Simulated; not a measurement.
# Rb: uniaxial strain along c

A series on Rb: uniaxial strain along c, -6 to +6 %; the lengths of a and b and the atoms relax, the angles are held. Wanted: energy, stress and any gap along the series.

Computed with an electronic-structure code (DFT PBE, scalar-relativistic, plane waves, PAW, unless a step's input says otherwise).

2 further runs of the same task are left out: 2 set aside as unsound or not needed.

**Experimental background.**

The values concern bulk body-centred cubic rubidium and come from reference works. They suit a check of the overall phonon scale and cell size better than a fine test of method.

At 12 K the zone-boundary frequencies at N are 0.34 ± 0.02 THz for the T1 branch, 0.96 ± 0.03 THz for T2 and 1.50 ± 0.02 THz for the longitudinal branch [2]. At H, where the longitudinal and transverse modes are degenerate, the frequency is 1.385 ± 0.015 THz [2]. The soft T1 mode at N is the least sharply determined of these in relative terms, with an uncertainty of about 6 % of its value.

A second set gives measured frequencies extrapolated to 0 K at two lattice constants, 0.562 nm (near zero pressure) and 0.539 nm (0.43 GPa), each frequency carrying ± 0.02 THz [1]. On compression the longitudinal modes rise from 0.50 to 0.60 THz at q = (0.2,0,0) and from 0.85 to 1.02 THz at (0.2,0.2,0) [1]. The transverse mode at (0.2,0,0) goes from 0.42 to 0.45 THz, and T1 at (0.3,0.3,0) from 0.28 to 0.32 THz [1]. The longitudinal shifts stand well clear of the uncertainties, whereas the transverse ones are comparable to them and constrain a calculated pressure dependence only weakly. These frequencies are best compared with phonons calculated at the stated lattice constants, so that an error in the calculated equilibrium volume does not enter.

The cubic cell edge is 5.63 Å at about 88 K [4]. This is an old value, and the edge near 5 K is slightly smaller, roughly 5.6 Å. The density at 20 °C is 1.53 g/cm³ [3]. Thermal expansion makes this density roughly 6 % lower than that of the crystal near 0 K, so a static calculation should not be fitted to it directly.

Sources

[1] a printed reference work, on phonon frequencies of alkali metals under pressure
[2] a printed reference work, on phonon frequencies and Debye temperatures of simple metals
[3] a printed reference work, on properties of the alkali metals
[4] a printed reference work, on crystal structures and lattice constants of elements

The runs below aren't set against these values.

## 1. The system as given

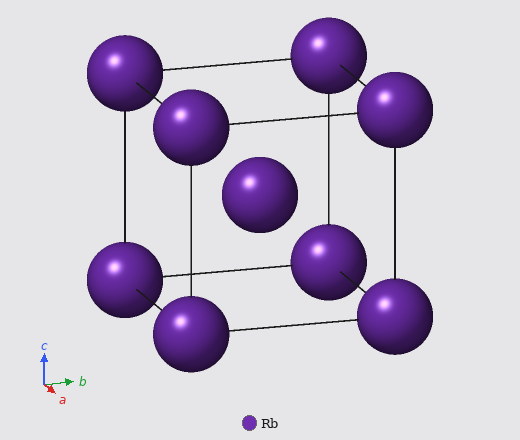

The starting structure, seen slightly off an axis (rubidium purple). Atoms on the faces are drawn again on the opposite ones.

Coordinates:

```
CELL_PARAMETERS angstrom
5.67056 0.00000 0.00000
0.00000 5.67056 0.00000
0.00000 0.00000 5.67056
ATOMIC_POSITIONS crystal
Rb 0.00000 0.00000 0.00000
Rb 0.50000 0.50000 0.50000
```

## 2. The unstrained reference

input.yaml reads:

```yaml
crystal:
  lattice:
    - [5.6705610774, 0.0, 0.0]
    - [0.0, 5.6705610774, 0.0]
    - [0.0, 0.0, 5.6705610774]
  atoms:
    - { symbol: Rb, position: [0.0, 0.0, 0.0] }
    - { symbol: Rb, position: [0.5, 0.5, 0.5] }
basis:
  ecutwfc: 420
kpoints:
  mp_grid: { grid: [10, 10, 10] }
hamiltonian:
  xc: pbe
scf:
  occupations: { method: gaussian, width: 0.1 }
output:
  forces: true
  stress: true
  eigenvalues: true
  write_density: true
  write_potential: true
  elf: true
  volumetric_format: npy
```

Started as:

```sh
$ dft run input.yaml --threads 1 --pin off --max-ram 2560MiB --backend cpu --events-out ev --progress --plain --runs-dir out
```

The program printed (excerpt; [...] marks lines left out):

```text
Warning: RAYON_NUM_THREADS=1 ignored (pool sized by the plan → 1); use --threads N
[...]
Pseudopotentials: kind: paw
Pseudopotential: Rb, paw, valence charge 9, recommended cutoff 420 eV (normal), Rb.paw
Functional definition: PBE
[...]
Crystal: 2 atoms, lattice volume = 182.338 Å³
Basis set: ecut = 420 eV, 3575 PW (Γ), exchange–correlation on 80×80×80 points (8 copies of the dense FFT grid, shifted against one another)
Bands: 13, of which v1, the nominal top of the filled ones, is band 9 counted from 1 (8 counted from 0)
Symmetry: 96 space group operations
Space group: Im-3m (ITA 229), of the structure as read, at distance tolerance 5.7e-5 Å
k-points: 56 of 1000
[...]
SCF iter   1: F=—  HF=-6534.701769 eV  |F-HF|=—  |Δ(HF+E_count)|=         —  Δρ=1.51e-4  dr2=1.39e-5  ethr=1.77e-3  ⟨swp⟩=7.2  Hψ=4765  notcnv=0
[...]
SCF iter   6: F=-6534.702543 eV  HF=-6534.702543 eV  |F-HF|=6.90e-10  |Δ(HF+E_count)|=   8.10e-9  Δρ=2.30e-6  dr2=5.55e-9  ethr=2.59e-10  ⟨swp⟩=7.2  Hψ=4774  notcnv=0
[...]
SCF converged after 6 iterations
Free energy (F): -6534.702543 eV
[...]
E sigma→0 (E₀):  -6534.697814 eV
Entropy (-TS):   -0.009458 eV (-4.729 meV/atom)
Fermi energy:    1.947972 eV
[...]
--- Forces (eV/Å), atoms counted from 1 ---
  atom   1  Rb     0.00000000    -0.00000000     0.00000000
  atom   2  Rb     0.00000000    -0.00000000    -0.00000000
[...]
--- Stress (GPa, compression-positive) ---
       -0.002406       0.000000       0.000000
       -0.000000      -0.002406       0.000000
        0.000000      -0.000000      -0.002406
  P = ⅓ Tr σ = -0.0024 GPa (-0.024 kbar)
--- Band table (eV; the first three rows and the last of 56) ---
  k-point 0: bands = ["-26.9678", "-26.9604", "-11.0785", "-11.0785", "-11.0785", "-11.0103", "-11.0103", "-11.0103", "-0.0343", "3.1938", "3.1938", "5.1782", "5.1782"]
[...]
```

It took 9.1 s on 1 thread of Arm Neoverse V1, shared host; peak memory 0.41 GiB.

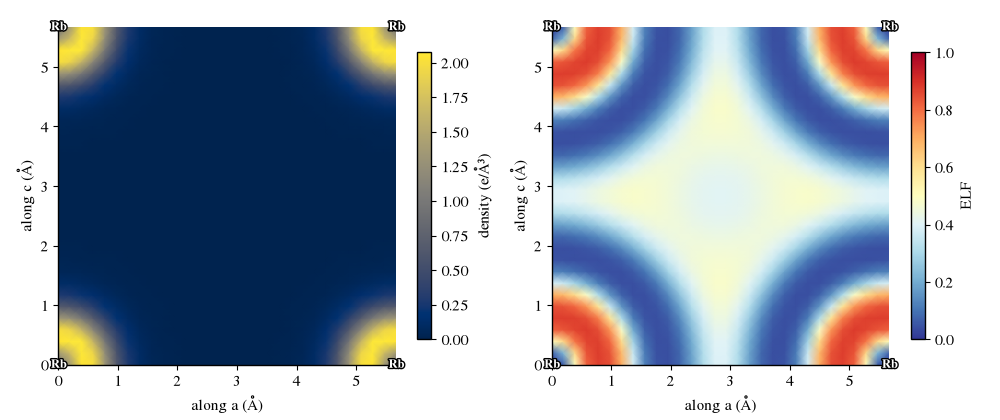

Density (left) and ELF (right) in a lattice plane of the grid's cell (edges 5.67 and 5.67 Å, at 0.000 of the third edge), which holds Rb. Only atoms in the plane are labelled. Both are smooth fields of the valence electrons: close to the nuclei they are not physical.

This 2-atom setting of the relaxed crystal is the reference for all strained cells.

## 3. At -2.0 %

input.yaml reads:

```yaml
crystal:
  lattice:
    - [5.6989138828, 0.0, 0.0]
    - [0.0, 5.6989138828, 0.0]
    - [0.0, 0.0, 5.5571498559]
  atoms:
    - { symbol: Rb, position: [0.0, 0.0, 0.0] }
    - { symbol: Rb, position: [0.5, 0.5, 0.5] }
basis:
  ecutwfc: 420
kpoints:
  mp_grid: { grid: [10, 10, 10] }
hamiltonian:
  xc: pbe
scf:
  occupations: { method: gaussian, width: 0.1 }
output:
  forces: true
  stress: true
  eigenvalues: true
relax:
  adjacent_minimum: "off"
  f_tol: 0.008
  max_steps: 40
  cell: { stress_tol: 0.015, fix: [c, angles] }
```

Started as:

```sh
$ dft run input.yaml --threads 1 --pin off --max-ram 2560MiB --backend cpu --events-out ev --progress --plain --runs-dir out
```

The program printed (excerpt; [...] marks lines left out):

```text
Warning: RAYON_NUM_THREADS=1 ignored (pool sized by the plan → 1); use --threads N
[...]
[... 3 set-up lines as earlier in the session ...]
[...]
Crystal: 2 atoms, lattice volume = 180.483 Å³
Basis set: ecut = 420 eV, 3543 PW (Γ), exchange–correlation on 80×80×80 points (8 copies of the dense FFT grid, shifted against one another)
Bands: 13, of which v1, the nominal top of the filled ones, is band 9 counted from 1 (8 counted from 0)
Symmetry: 32 space group operations
Space group: I4/mmm (ITA 139), of the structure as read, at distance tolerance 5.7e-5 Å
k-points: 126 of 1000
[...]
SCF iter   1: F=—  HF=-6534.701698 eV  |F-HF|=—  |Δ(HF+E_count)|=         —  Δρ=1.49e-4  dr2=1.47e-5  ethr=1.77e-3  ⟨swp⟩=7.2  Hψ=10802  notcnv=0
[...]
  atom   1  Rb     0.00000000    -0.00000000     0.00000000
  atom   2  Rb     0.00000000    -0.00000000     0.00000000
[...]
--- Stress (GPa, compression-positive) ---
        0.000401      -0.000000      -0.000000
       -0.000000       0.000401      -0.000000
       -0.000000      -0.000000      -0.003366
  P = ⅓ Tr σ = -0.0009 GPa (-0.009 kbar)
--- Band table (eV; the first three rows and the last of 126) ---
  k-point 0: bands = ["-26.9652", "-26.9578", "-11.0778", "-11.0778", "-11.0721", "-11.0077", "-11.0077", "-11.0077", "-0.0328", "3.1558", "3.2342", "5.0850", "5.0850"]
[...]
--- Relaxed structure (3 steps of the walk, 3 accepted, 1 SCFs on fresh bases) ---
  F+E_penalty+E_count = -6534.70260698 eV   max|allowed force component| = 2.662e-30 eV/Å   (the final SCF, on the basis selected at the relaxed cell)
  cell:  # Å, volume = 182.2419 Å³
    - [5.726616157601088, -2.161721747068208e-97, 0.0]
    - [-2.161721747068208e-97, 5.726616157601088, 0.0]
    - [0.0, 0.0, 5.5571498559]
  atoms:
    - { symbol: Rb, position: [0.0, 0.0, 0.0] }
    - { symbol: Rb, position: [0.49999999999999994, 0.49999999999999994, 0.5] }
```

Run time: 66 s. Hardware: 1 thread of Arm Neoverse V1, shared host; peak memory 0.56 GiB.

Step by step:

| step | energy from step 1 (eV/cell) | largest force component (eV/Å) | pressure (GPa) | volume (Å³) |
| --- | --- | --- | --- | --- |
| 1 | 0.0000 | 0.0000 | 0.03 | 180.48 |
| 2 | 0.0000 | 0.0000 | 0.02 | 180.62 |
| 3 | -0.0002 | 0.0000 | 0.00 | 182.24 |
| 4 | -0.0002 | 0.0000 | 0.00 | 182.24 |

Step 1 is the start. Step 4 repeats the geometry before it on a plane-wave basis chosen anew for that cell, so its energy need not be comparable with the rows above.

|  | before | after | change |
| --- | --- | --- | --- |
| a (Å) | 5.699 | 5.727 | +0.5 % |
| b (Å) | 5.699 | 5.727 | +0.5 % |
| c (Å) | 5.557 | 5.557 | 0.0 % |
| volume (Å³/atom) | 90.24 | 91.12 | +1.0 % |
| shortest distance (Å) | 4.895 | 4.911 | +0.3 % |
| space group (0.01 Å) | I4/mmm | I4/mmm | same |

The run keeps the 32 symmetry operations of the start, so it could not have lowered the symmetry.

The free axes start from a guess of their response, and the strained ones are held. Atoms start from the nearest strain of the same sign that is done.

## 4. Strain +2.0 %

input.yaml: that of step 3 with these lines changed.

```diff
@@ -2,5 +2,5 @@
   lattice:
-    - [5.6989138828, 0.0, 0.0]
-    - [0.0, 5.6989138828, 0.0]
-    - [0.0, 0.0, 5.5571498559]
+    - [5.642208272, 0.0, 0.0]
+    - [0.0, 5.642208272, 0.0]
+    - [0.0, 0.0, 5.783972299]
   atoms:
```

Started as:

```sh
$ dft run input.yaml --threads 1 --pin off --max-ram 2560MiB --backend cpu --events-out ev --progress --plain --runs-dir out
```

The program printed (excerpt; [...] marks lines left out):

```text
Warning: RAYON_NUM_THREADS=1 ignored (pool sized by the plan → 1); use --threads N
[...]
[... 3 set-up lines as earlier in the session ...]
[...]
Crystal: 2 atoms, lattice volume = 184.130 Å³
Basis set: ecut = 420 eV, 3655 PW (Γ), exchange–correlation on 80×80×80 points (8 copies of the dense FFT grid, shifted against one another)
Bands: 13, of which v1, the nominal top of the filled ones, is band 9 counted from 1 (8 counted from 0)
[... 2 set-up lines as earlier in the session ...]
k-points: 126 of 1000
[...]
SCF iter   1: F=—  HF=-6534.701694 eV  |F-HF|=—  |Δ(HF+E_count)|=         —  Δρ=1.53e-4  dr2=1.52e-5  ethr=1.77e-3  ⟨swp⟩=7.3  Hψ=10785  notcnv=0
[...]
  atom   1  Rb     0.00000000    -0.00000000     0.00000000
  atom   2  Rb    -0.00000000    -0.00000000    -0.00000000
[...]
--- Stress (GPa, compression-positive) ---
        0.000672       0.000000       0.000000
        0.000000       0.000672       0.000000
        0.000000       0.000000       0.009435
  P = ⅓ Tr σ = 0.0036 GPa (0.036 kbar)
--- Band table (eV; the first three rows and the last of 126) ---
  k-point 0: bands = ["-26.9577", "-26.9502", "-11.0724", "-11.0666", "-11.0666", "-11.0000", "-11.0000", "-10.9999", "-0.0282", "3.1575", "3.2439", "4.9959", "5.2935"]
[...]
--- Relaxed structure (3 steps of the walk, 3 accepted, 1 SCFs on fresh bases) ---
  F+E_penalty+E_count = -6534.70264197 eV   max|allowed force component| = 3.227e-29 eV/Å   (the final SCF, on the basis selected at the relaxed cell)
  cell:  # Å, volume = 181.9495 Å³
    - [5.60870101915235, -6.638062990978542e-97, 0.0]
    - [-6.638062990978542e-97, 5.60870101915235, 0.0]
    - [0.0, 0.0, 5.783972299]
  atoms:
    - { symbol: Rb, position: [0.0, 0.0, 0.0] }
    - { symbol: Rb, position: [0.5000000000000001, 0.5000000000000001, 0.5] }
```

Run time: 67 s. Hardware: 1 thread of Arm Neoverse V1, shared host; peak memory 0.57 GiB.

The steps of the relaxation:

```csv
step,energy from step 1 (eV/cell),largest force component (eV/Å),pressure (GPa),volume (Å³)
1,0.0000,0.0000,-0.03,184.13
2,0.0000,0.0000,-0.03,183.97
3,-0.0002,0.0000,0.00,181.95
4,-0.0002,0.0000,0.00,181.95
```

Step 1 is the start. Step 4 repeats the geometry before it on a plane-wave basis chosen anew for that cell, so its energy need not be comparable with the rows above.

|  | before | after | change |
| --- | --- | --- | --- |
| a (Å) | 5.642 | 5.609 | -0.6 % |
| b (Å) | 5.642 | 5.609 | -0.6 % |
| c (Å) | 5.784 | 5.784 | 0.0 % |
| volume (Å³/atom) | 92.06 | 90.97 | -1.2 % |
| shortest distance (Å) | 4.928 | 4.908 | -0.4 % |
| space group (0.01 Å) | I4/mmm | I4/mmm | same |

The run keeps the 32 symmetry operations of the start, so it could not have lowered the symmetry.

## 5. At -4.0 %

input.yaml: that of step 4 with these lines changed.

```diff
@@ -2,5 +2,5 @@
   lattice:
-    - [5.642208272, 0.0, 0.0]
-    - [0.0, 5.642208272, 0.0]
-    - [0.0, 0.0, 5.783972299]
+    - [5.7272666882, 0.0, 0.0]
+    - [0.0, 5.7272666882, 0.0]
+    - [0.0, 0.0, 5.4437386343]
   atoms:
```

Started as:

```sh
$ dft run input.yaml --threads 1 --pin off --max-ram 2560MiB --backend cpu --events-out ev --progress --plain --runs-dir out
```

The program printed (excerpt; [...] marks lines left out):

```text
Warning: RAYON_NUM_THREADS=1 ignored (pool sized by the plan → 1); use --threads N
[...]
[... 3 set-up lines as earlier in the session ...]
[...]
Crystal: 2 atoms, lattice volume = 178.563 Å³
Basis set: ecut = 420 eV, 3503 PW (Γ), exchange–correlation on 80×80×80 points (8 copies of the dense FFT grid, shifted against one another)
Bands: 13, of which v1, the nominal top of the filled ones, is band 9 counted from 1 (8 counted from 0)
[... 1 set-up line as earlier in the session ...]
Space group: I4/mmm (ITA 139), of the structure as read, at distance tolerance 5.6e-5 Å
k-points: 126 of 1000
[...]
SCF iter   1: F=—  HF=-6534.701239 eV  |F-HF|=—  |Δ(HF+E_count)|=         —  Δρ=1.51e-4  dr2=2.10e-5  ethr=1.77e-3  ⟨swp⟩=7.4  Hψ=10856  notcnv=0
[...]
  atom   2  Rb    -0.00000000    -0.00000000     0.00000000
[...]
--- Stress (GPa, compression-positive) ---
        0.001203      -0.000000       0.000000
       -0.000000       0.001203       0.000000
        0.000000       0.000000       0.013831
  P = ⅓ Tr σ = 0.0054 GPa (0.054 kbar)
--- Band table (eV; the first three rows and the last of 126) ---
  k-point 0: bands = ["-26.9558", "-26.9484", "-11.0702", "-11.0702", "-11.0589", "-10.9982", "-10.9982", "-10.9981", "-0.0270", "3.1246", "3.2752", "5.0034", "5.0034"]
[...]
--- Relaxed structure (3 steps of the walk, 3 accepted, 1 SCFs on fresh bases) ---
  F+E_penalty+E_count = -6534.70255692 eV   max|allowed force component| = 1.331e-30 eV/Å   (the final SCF, on the basis selected at the relaxed cell)
  cell:  # Å, volume = 181.8730 Å³
    - [5.780101839446069, -8.100803848760009e-97, 0.0]
    - [-8.100803848760009e-97, 5.780101839446069, 0.0]
    - [0.0, 0.0, 5.4437386343]
  atoms:
    - { symbol: Rb, position: [0.0, 0.0, 0.0] }
    - { symbol: Rb, position: [0.5000000000000001, 0.5000000000000001, 0.5000000000000001] }
```

Wall time 66 s (1 thread of Arm Neoverse V1, shared host); peak memory 0.56 GiB.

The steps of the relaxation:

```csv
step,energy from step 1 (eV/cell),largest force component (eV/Å),pressure (GPa),volume (Å³)
1,0.0000,0.0000,0.06,178.56
2,-0.0001,0.0000,0.05,178.84
3,-0.0006,0.0000,0.01,181.87
4,-0.0006,0.0000,0.01,181.87
```

Step 1 is the start. Step 4 repeats the geometry before it on a plane-wave basis chosen anew for that cell, so its energy need not be comparable with the rows above.

|  | before | after | change |
| --- | --- | --- | --- |
| a (Å) | 5.727 | 5.780 | +0.9 % |
| b (Å) | 5.727 | 5.780 | +0.9 % |
| c (Å) | 5.444 | 5.444 | 0.0 % |
| volume (Å³/atom) | 89.28 | 90.94 | +1.9 % |
| shortest distance (Å) | 4.879 | 4.911 | +0.6 % |
| space group (0.01 Å) | I4/mmm | I4/mmm | same |

The run keeps the 32 symmetry operations of the start, so it could not have lowered the symmetry.

## 6. Strain +4.0 %

input.yaml: that of step 5 with these lines changed.

```diff
@@ -2,5 +2,5 @@
   lattice:
-    - [5.7272666882, 0.0, 0.0]
-    - [0.0, 5.7272666882, 0.0]
-    - [0.0, 0.0, 5.4437386343]
+    - [5.6138554667, 0.0, 0.0]
+    - [0.0, 5.6138554667, 0.0]
+    - [0.0, 0.0, 5.8973835205]
   atoms:
```

Started as:

```sh
$ dft run input.yaml --threads 1 --pin off --max-ram 2560MiB --backend cpu --events-out ev --progress --plain --runs-dir out
```

The program printed (excerpt; [...] marks lines left out):

```text
Warning: RAYON_NUM_THREADS=1 ignored (pool sized by the plan → 1); use --threads N
[...]
[... 3 set-up lines as earlier in the session ...]
[...]
Crystal: 2 atoms, lattice volume = 185.858 Å³
Basis set: ecut = 420 eV, 3639 PW (Γ), exchange–correlation on 80×80×80 points (8 copies of the dense FFT grid, shifted against one another)
Bands: 13, of which v1, the nominal top of the filled ones, is band 9 counted from 1 (8 counted from 0)
[... 2 set-up lines as earlier in the session ...]
k-points: 126 of 1000
[...]
SCF iter   1: F=—  HF=-6534.701363 eV  |F-HF|=—  |Δ(HF+E_count)|=         —  Δρ=1.60e-4  dr2=2.02e-5  ethr=1.77e-3  ⟨swp⟩=7.2  Hψ=10754  notcnv=0
[...]
--- Forces (eV/Å), atoms counted from 1 ---
  atom   1  Rb    -0.00000000    -0.00000000     0.00000000
  atom   2  Rb     0.00000000     0.00000000    -0.00000000
[...]
--- Stress (GPa, compression-positive) ---
        0.002221       0.000000       0.000000
        0.000000       0.002221       0.000000
        0.000000       0.000000       0.018246
  P = ⅓ Tr σ = 0.0076 GPa (0.076 kbar)
--- Band table (eV; the first three rows and the last of 126) ---
  k-point 0: bands = ["-26.9510", "-26.9436", "-11.0693", "-11.0579", "-11.0579", "-10.9934", "-10.9934", "-10.9930", "-0.0243", "3.1165", "3.2918", "4.8208", "5.4023"]
[...]
--- Relaxed structure (3 steps of the walk, 3 accepted, 1 SCFs on fresh bases) ---
  F+E_penalty+E_count = -6534.70292032 eV   max|allowed force component| = 1.165e-30 eV/Å   (the final SCF, on the basis selected at the relaxed cell)
  cell:  # Å, volume = 181.6980 Å³
    - [5.550669449664399, 2.26418422901261e-97, 0.0]
    - [2.26418422901261e-97, 5.550669449664399, 0.0]
    - [0.0, 0.0, 5.8973835205]
  atoms:
    - { symbol: Rb, position: [0.0, 0.0, 0.0] }
    - { symbol: Rb, position: [0.5, 0.5, 0.5] }
```

It took 67 s on 1 thread of Arm Neoverse V1, shared host; peak memory 0.57 GiB.

The steps of the relaxation:

```csv
step,E - E(step 1) (eV/cell),largest force component (eV/Å),pressure (GPa),volume (Å³)
1,0.0000,0.0000,-0.05,185.86
2,-0.0001,0.0000,-0.05,185.57
3,-0.0007,0.0000,0.01,181.70
4,-0.0007,0.0000,0.01,181.70
```

Step 1 is the start. Step 4 repeats the geometry before it on a plane-wave basis chosen anew for that cell, so its energy need not be comparable with the rows above.

|  | before | after | change |
| --- | --- | --- | --- |
| a (Å) | 5.614 | 5.551 | -1.1 % |
| b (Å) | 5.614 | 5.551 | -1.1 % |
| c (Å) | 5.897 | 5.897 | 0.0 % |
| volume (Å³/atom) | 92.93 | 90.85 | -2.2 % |
| shortest distance (Å) | 4.945 | 4.909 | -0.7 % |
| space group (0.01 Å) | I4/mmm | I4/mmm | same |

Forces and stress were held to the start's 32 operations: a distortion of lower symmetry was not tested.

[end of part 1 of 2]
